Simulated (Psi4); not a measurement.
# doublet C4H4O+ at 4 levels

Aim: a comparison of 4 runs (UB3LYP/def2-SVP, UM06-2X/def2-SVP, UM06-L/def2-SVP, UPBE0/def2-SVP) of doublet C4H4O+. 

The results are computed with Psi4 1.11.

**What is known from experiment.**

Furan is a planar aromatic ring of four carbon atoms and one oxygen, with C₂ᵥ symmetry. The atoms are numbered from oxygen, so that C2 and C5 are the α carbons and C3 and C4 the β carbons.

A compiled substitution structure from microwave spectroscopy has C–O bonds of 1.362 Å, C2–C3 bonds of 1.361 Å, a C3–C4 bond of 1.431 Å and a C–O–C angle of 106.6° [6]. Substitution lengths contain residual vibrational effects and can differ from equilibrium ones by a few thousandths of an ångström. The C3–C4 bond is clearly the longest in the ring, but the 0.001 Å between C–O and C2–C3 does not settle their order at equilibrium. The electric dipole moment is given in a reference work as 0.66 D [5].

The first ionisation energy is listed in reference works as 8.88 eV [2] and 8.883 eV [3], which are the same to within rounding. A compiled O 1s binding energy from X-ray photoelectron spectroscopy is 539.4 ± 0.2 eV [4].

At the carbon K-edge, the static X-ray absorption spectrum of un-pumped furan gas, taken in transmission with an attosecond high-harmonic source, has a double peak at about 285.6 and 286.5 eV [7]. The two peaks are assigned to C 1s → π* transitions of the two inequivalent kinds of carbon [7]. They are excitation energies, to be compared with core-excited states and not with C 1s ionisation energies. Their separation is about 0.9 eV.

Positrons bind to the molecule with an energy of 52 ± 5 meV, derived from the shift of the C–H stretch resonance in the energy-resolved annihilation spectrum of the gas [1].

Sources

[1] "Positron annihilation and binding in aromatic and other ring molecules" (2023, arXiv:2312.02779)
[2] a printed reference work, on atmospheric pressure photoionization in mass spectrometry
[3] a printed reference work, on ionisation energies and formation enthalpies of molecules
[4] a printed reference work, on core-level binding energies of small gas molecules
[5] a printed reference work, on electric dipole moments of carbon-containing molecules
[6] a printed reference work, on microwave structures of aromatic five-membered ring molecules
[7] "Non-Adiabatic Electronic and Vibrational Ring-Opening Dynamics resolved with Attosecond Core-Level Spectroscopy" (2022, arXiv:2209.04330)

This is context; the session makes no direct comparison.

**1. The molecule**

C4H4O+ has 9 atoms, charge +1, and is taken as a doublet. SMILES of the parent species: `c1ccoc1`. The shape is that of a PBE0-D4/def2-TZVP optimisation. That shape belongs to the parent species and isn't relaxed for this state.

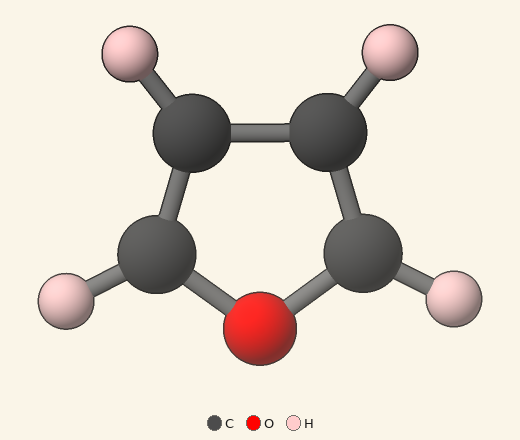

Viewed from a chosen angle; carbon dark grey, oxygen red, hydrogen pink.

**2. Energy and forces at UB3LYP/def2-SVP (run 1)**

c4h4o.xyz

```xyz
9
C4H4O
C      0.281100     0.977400    -0.084000
C      0.817600    -0.248800    -0.579600
C     -0.000500    -1.224800    -0.122600
O     -1.001000    -0.697400     0.616400
C     -0.817300     0.641100     0.630900
H      0.663600     1.973100    -0.240900
H      1.694300    -0.382300    -1.192800
H     -0.006600    -2.296600    -0.230700
H     -1.542600     1.212000     1.186300
```

run.py

```python
import numpy as np
from ase.calculators.psi4 import Psi4
from ase.io import read

mol = read('c4h4o.xyz')
calc = Psi4(atoms=mol, method='b3lyp', basis='def2-SVP', memory='1600MB', num_threads=1, charge=1, multiplicity=2, label='calc', reference='uks')
calc.psi4.set_options({'puream': True, 'e_convergence': 1e-09, 'd_convergence': 1e-08, 'scf_type': 'pk', 'dft_radial_points': 99, 'dft_spherical_points': 590, 'maxiter': 200})
mol.calc = calc

forces = mol.get_forces()
print(f'energy: {mol.get_potential_energy():.6f} eV')
print('forces / eV A^-1')
print(np.round(forces, 5))
```

The run is started by

```sh
python run.py
```

calc.dat:

```text
gradient() will perform analytic gradient computation.

   => Loading Basis Set <=

    Name: DEF2-SVP
    Role: ORBITAL
    Keyword: BASIS

         ---------------------------------------------------------
                                   SCF
                              UKS Reference
                        1 Threads,   1525 MiB Core
         ---------------------------------------------------------

  ==> Geometry <==

    Molecular point group: c1
    Full point group: C1

    Geometry (in Angstrom), charge = 1, multiplicity = 2:

[... 139 lines left out ...]
                        Total Energy        Delta E     RMS |[F,P]|
[... 4 lines left out ...]
   @UKS iter   3:  -229.51769744474112   -1.60032e-01   1.53864e-03 ADIIS/DIIS
[... 3 lines left out ...]
   @UKS iter   7:  -229.52687214860038   -1.24448e-05   1.17070e-05 DIIS
[... 3 lines left out ...]
   @UKS iter  11:  -229.52687377833243   -7.44109e-10   1.30579e-07 DIIS
[... 11 lines left out ...]
   @Spin Contamination Metric:   9.243346724E-03
[... 3 lines left out ...]
   @S   Observed:                5.000000000E-01
[... 51 lines left out ...]
    One-Electron Energy =                -621.2506279017579800
[... 3 lines left out ...]
    VV10 Nonlocal Energy =                  0.0000000000000000
[... 26 lines left out ...]
 Dipole Z            :          0.6200614           -0.8599652           -0.2399038
[... 63 lines left out ...]
   => Exchange Functionals <=

    0.0800   Slater exchange
    0.7200         Becke 88

   => Exact (HF) Exchange <=

    0.2000               HF

   => Correlation Functionals <=

    0.1900   Vosko, Wilk & Nusair (VWN5_RPA)
    0.8100   Lee, Yang & Parr

   => LibXC Density Thresholds  <==

    XC_HYB_GGA_XC_B3LYP:  1.00E-15

   => Molecular Quadrature <=

    Radial Scheme          =       TREUTLER
    Pruning Scheme         =           NONE
    Nuclear Scheme         =       TREUTLER

    Blocking Scheme        =         OCTREE
    BS radius alpha        =              1
    Pruning alpha          =              1
    Radial Points          =             99
    Spherical Points       =            590
    Total Points           =         492439
    Total Blocks           =           3520
    Max Points             =            256
    Max Functions          =             90
    Weights Tolerance      =       1.00E-15

  -Total Gradient:
     Atom            X                  Y                   Z
    ------   -----------------  -----------------  -----------------
       1       -0.053314615306     0.011200129303     0.037672530775
       2       -0.021273793017    -0.062247032604     0.007961466336
       3        0.036854771151     0.022879496411    -0.022769904263
[... 5 lines of this table left out ...]
       9        0.007241221179    -0.006411218068    -0.005609855087

	total time  =          9 seconds =       0.15 minutes
```

On the terminal:

```text
energy: -6245.744365 eV
forces / eV A^-1
[[ 2.74155 -0.57593 -1.9372 ]
 [ 1.09394  3.20087 -0.4094 ]
 [-1.89515 -1.17651  1.17088]
 [-0.35164 -0.23901  0.21375]
 [-1.81199 -1.36397  1.09868]
 [ 0.19526  0.40857 -0.09055]
 [ 0.37903 -0.01425 -0.26052]
 [ 0.02147 -0.56938 -0.07418]
 [-0.37236  0.32968  0.28847]]
```

Wall time 57 s (1 thread of Intel Xeon Platinum 8488C (Sapphire Rapids), shared host); peak memory 0.94 GiB.

**3. Energy and forces at UM06-2X/def2-SVP (run 2)**

c4h4o.inp

```
memory 1600 MB

molecule geom {
  1 2
  C      0.53120201     1.84701831    -0.15873699
  C      1.54504008    -0.47016386    -1.09528526
  C     -0.00094486    -2.31453656    -0.23168042
  O     -1.89161585    -1.31789500     1.16482718
  C     -1.54447316     1.21150342     1.19222821
  H      1.25402226     3.72861862    -0.45523502
  H      3.20176297    -0.72244230    -2.25406532
  H     -0.01247219    -4.33994502    -0.43595982
  H     -2.91509152     2.29034806     2.24178210
  units bohr
  symmetry c1
}

set basis def2-SVP
set reference uks
set puream true
set e_convergence 1e-09
set d_convergence 1e-08
set scf_type pk
set dft_radial_points 99
set dft_spherical_points 590
set maxiter 200

e, wfn = gradient('m06-2x', return_wfn=True)
oeprop(wfn, 'QUADRUPOLE', 'MAYER_INDICES', 'DIPOLE')
```

The run is started by

```sh
psi4 c4h4o.inp c4h4o.out -n 1
```

c4h4o.out:

```text
Psi4 1.11 release

gradient() will perform analytic gradient computation.

   => Loading Basis Set <=

    Name: DEF2-SVP
    Role: ORBITAL
    Keyword: BASIS

         ---------------------------------------------------------
                                   SCF
                              UKS Reference
                        1 Threads,   1525 MiB Core
         ---------------------------------------------------------

  ==> Geometry <==

    Molecular point group: c1
    Full point group: C1

    Geometry (in Bohr), charge = 1, multiplicity = 2:

[... 138 lines left out ...]
   @UKS iter SAD:  -229.59950450064852   -2.29600e+02   0.00000e+00
[... 4 lines left out ...]
   @UKS iter   5:  -229.42057646986433   -3.59792e-04   9.10522e-05 DIIS
[... 4 lines left out ...]
   @UKS iter  10:  -229.42064550319981   -1.25840e-09   9.51793e-08 DIIS
[... 12 lines left out ...]
   @Spin Contamination Metric:   1.463891478E-02
[... 43 lines left out ...]
    Final Occupation by Irrep:
[... 13 lines left out ...]
    DFT Exchange-Correlation Energy =     -15.1010025173673164
[... 27 lines left out ...]
 Dipole Y            :         -0.7012150            0.9627536            0.2615386
[... 119 lines left out ...]
 Dipole Z            :          0.6261744           -0.8599652           -0.2337909
[... 51 lines left out ...]
  Beta Contribution:
  Irrep: 1 Size: 9 x 9

                 1                   2                   3                   4                   5

    1     0.00000000000000     0.82930311206809     0.05660741466193     0.01495049070710     0.51054438228787
    2     0.82930311206809     0.00000000000000     0.51046451659808     0.01492995218156     0.05668109270861
    3     0.05660741466193     0.51046451659808     0.00000000000000     0.55586895748777     0.03854161523824
[... 5 lines of this table left out ...]
    9    -0.01409538462748     0.00523741495576     0.00239675597868     0.00003018096911     0.49434728026042

                 6                   7                   8                   9

    1     0.49696107512876    -0.00683686103455     0.00523653061726    -0.01409538462748
    2    -0.00684005500567     0.49694703120721    -0.01409452140555     0.00523741495576
    3     0.00292434246303    -0.00910479359004     0.49434326278976     0.00239675597868
[... 5 lines of this table left out ...]
    9     0.00032052273269     0.00035988607964     0.00082343109265     0.00000000000000

  Atomic Valences:

 #  #
 Irrep: 1
      1:    3.785828233826693
      2:    3.785796104897263
      3:    3.521674608520614
      4:    2.357915433861777
      5:    3.521618054991208
      6:    0.976799705382129
      7:    0.976787866880190
      8:    0.975637560856196
      9:    0.975641593978053

    Psi4 run time: 0:01:27.50
```

Run time: 90 s. Hardware: 1 thread of Intel Xeon Platinum 8488C (Sapphire Rapids), shared host; peak memory 0.93 GiB.

Run 3 isn't shown in full; the table further down has it.

**4. A single-point energy at UPBE0/def2-SVP (run 4)**

c4h4o.xyz is that of step 2.

run_ase.py

```python
import numpy as np
from ase.calculators.psi4 import Psi4
from ase.io import read

a = read('c4h4o.xyz')
calc = Psi4(atoms=a, method='pbe0', basis='def2-SVP', memory='1600MB', num_threads=1, charge=1, multiplicity=2, label='calc', reference='uks')
calc.psi4.set_options({'puream': True, 'e_convergence': 1e-09, 'd_convergence': 1e-08, 'scf_type': 'pk', 'dft_radial_points': 99, 'dft_spherical_points': 590, 'maxiter': 200})
a.calc = calc

print(f'energy: {a.get_potential_energy():.6f} eV')
```

The run is started by

```sh
python run_ase.py
```

calc.dat:

```text
=> Loading Basis Set <=

    Name: DEF2-SVP
    Role: ORBITAL
    Keyword: BASIS

         ---------------------------------------------------------
                                   SCF
                              UKS Reference
                        1 Threads,   1525 MiB Core
         ---------------------------------------------------------

  ==> Geometry <==

    Molecular point group: c1
    Full point group: C1

    Geometry (in Angstrom), charge = 1, multiplicity = 2:

[... 139 lines left out ...]
   @UKS iter SAD:  -229.41740734508821   -2.29417e+02   0.00000e+00
[... 3 lines left out ...]
   @UKS iter   4:  -229.26303054974892   -5.91535e-03   4.53205e-04 DIIS/ADIIS
[... 3 lines left out ...]
   @UKS iter   8:  -229.26378673429227   -1.93931e-06   1.36725e-06 DIIS
[... 3 lines left out ...]
   @UKS iter  12:  -229.26378675070609   -1.29063e-10   1.08804e-08 DIIS
[... 11 lines left out ...]
   @S^2 Expected:                7.500000000E-01
[... 42 lines left out ...]
    Final Occupation by Irrep:
[... 12 lines left out ...]
    Two-Electron Energy =                 253.7723394200909013
[... 3 lines left out ...]
    Total Energy =                       -229.2637867507067142
[... 1 line left out ...]
  UHF NO Occupations:
  HONO-2 :   16  A 1.9996145
  HONO-1 :   17  A 1.9947954
  HONO-0 :   18  A 1.0000000
  LUNO+0 :   19  A 0.0052046
  LUNO+1 :   20  A 0.0003855
  LUNO+2 :   21  A 0.0003830
  LUNO+3 :   22  A 0.0000802

Computation Completed

Properties will be evaluated at   0.000000,   0.000000,   0.000000 [a0]

Properties computed using the SCF density matrix

 Multipole Moments:

 ------------------------------------------------------------------------------------
     Multipole            Electronic (a.u.)      Nuclear  (a.u.)        Total (a.u.)
 ------------------------------------------------------------------------------------

 L = 1.  Multiply by 2.5417464519 to convert [e a0] to [Debye]
 Dipole X            :         -1.0113497            1.4060030            0.3946533
 Dipole Y            :         -0.6926040            0.9627536            0.2701497
 Dipole Z            :          0.6184809           -0.8599652           -0.2414843
 Magnitude           :                                                    0.5357675

 ------------------------------------------------------------------------------------

	total time  =         46 seconds =       0.77 minutes
```

The script printed:

```text
energy: -6238.585403 eV
```

Run time: 49 s. Hardware: 1 thread of Intel Xeon Platinum 8488C (Sapphire Rapids), shared host; peak memory 0.94 GiB.

**5. Overview of the runs**

```csv
run,level,task,energy (Eh),HOMO energy (eV),LUMO energy (eV),⟨S²⟩,wall time
1,UB3LYP/def2-SVP,gradient,-229.526874,-14.43,-11.48,0.759,57 s
2,UM06-2X/def2-SVP,gradient,-229.420646,-15.74,-10.21,0.765,90 s
3,UM06-L/def2-SVP,gradient,-229.491913,-13.77,-12.10,0.760,1.8 min
4,UPBE0/def2-SVP,energy,-229.263787,-14.78,-11.22,0.762,49 s
```

**6. Results**

| quantity | value |
| --- | --- |
| run 4: total energy | -229.26379 Eh |
| run 4: HOMO energy (highest over α and β) | -14.78 eV |
| run 4: LUMO energy (lowest over α and β) | -11.22 eV |
| run 4: ⟨S²⟩ | 0.762 |

What this shows: Totals of different functionals can't be ranked against each other. All runs together took 5.1 min, the longest 1.8 min.
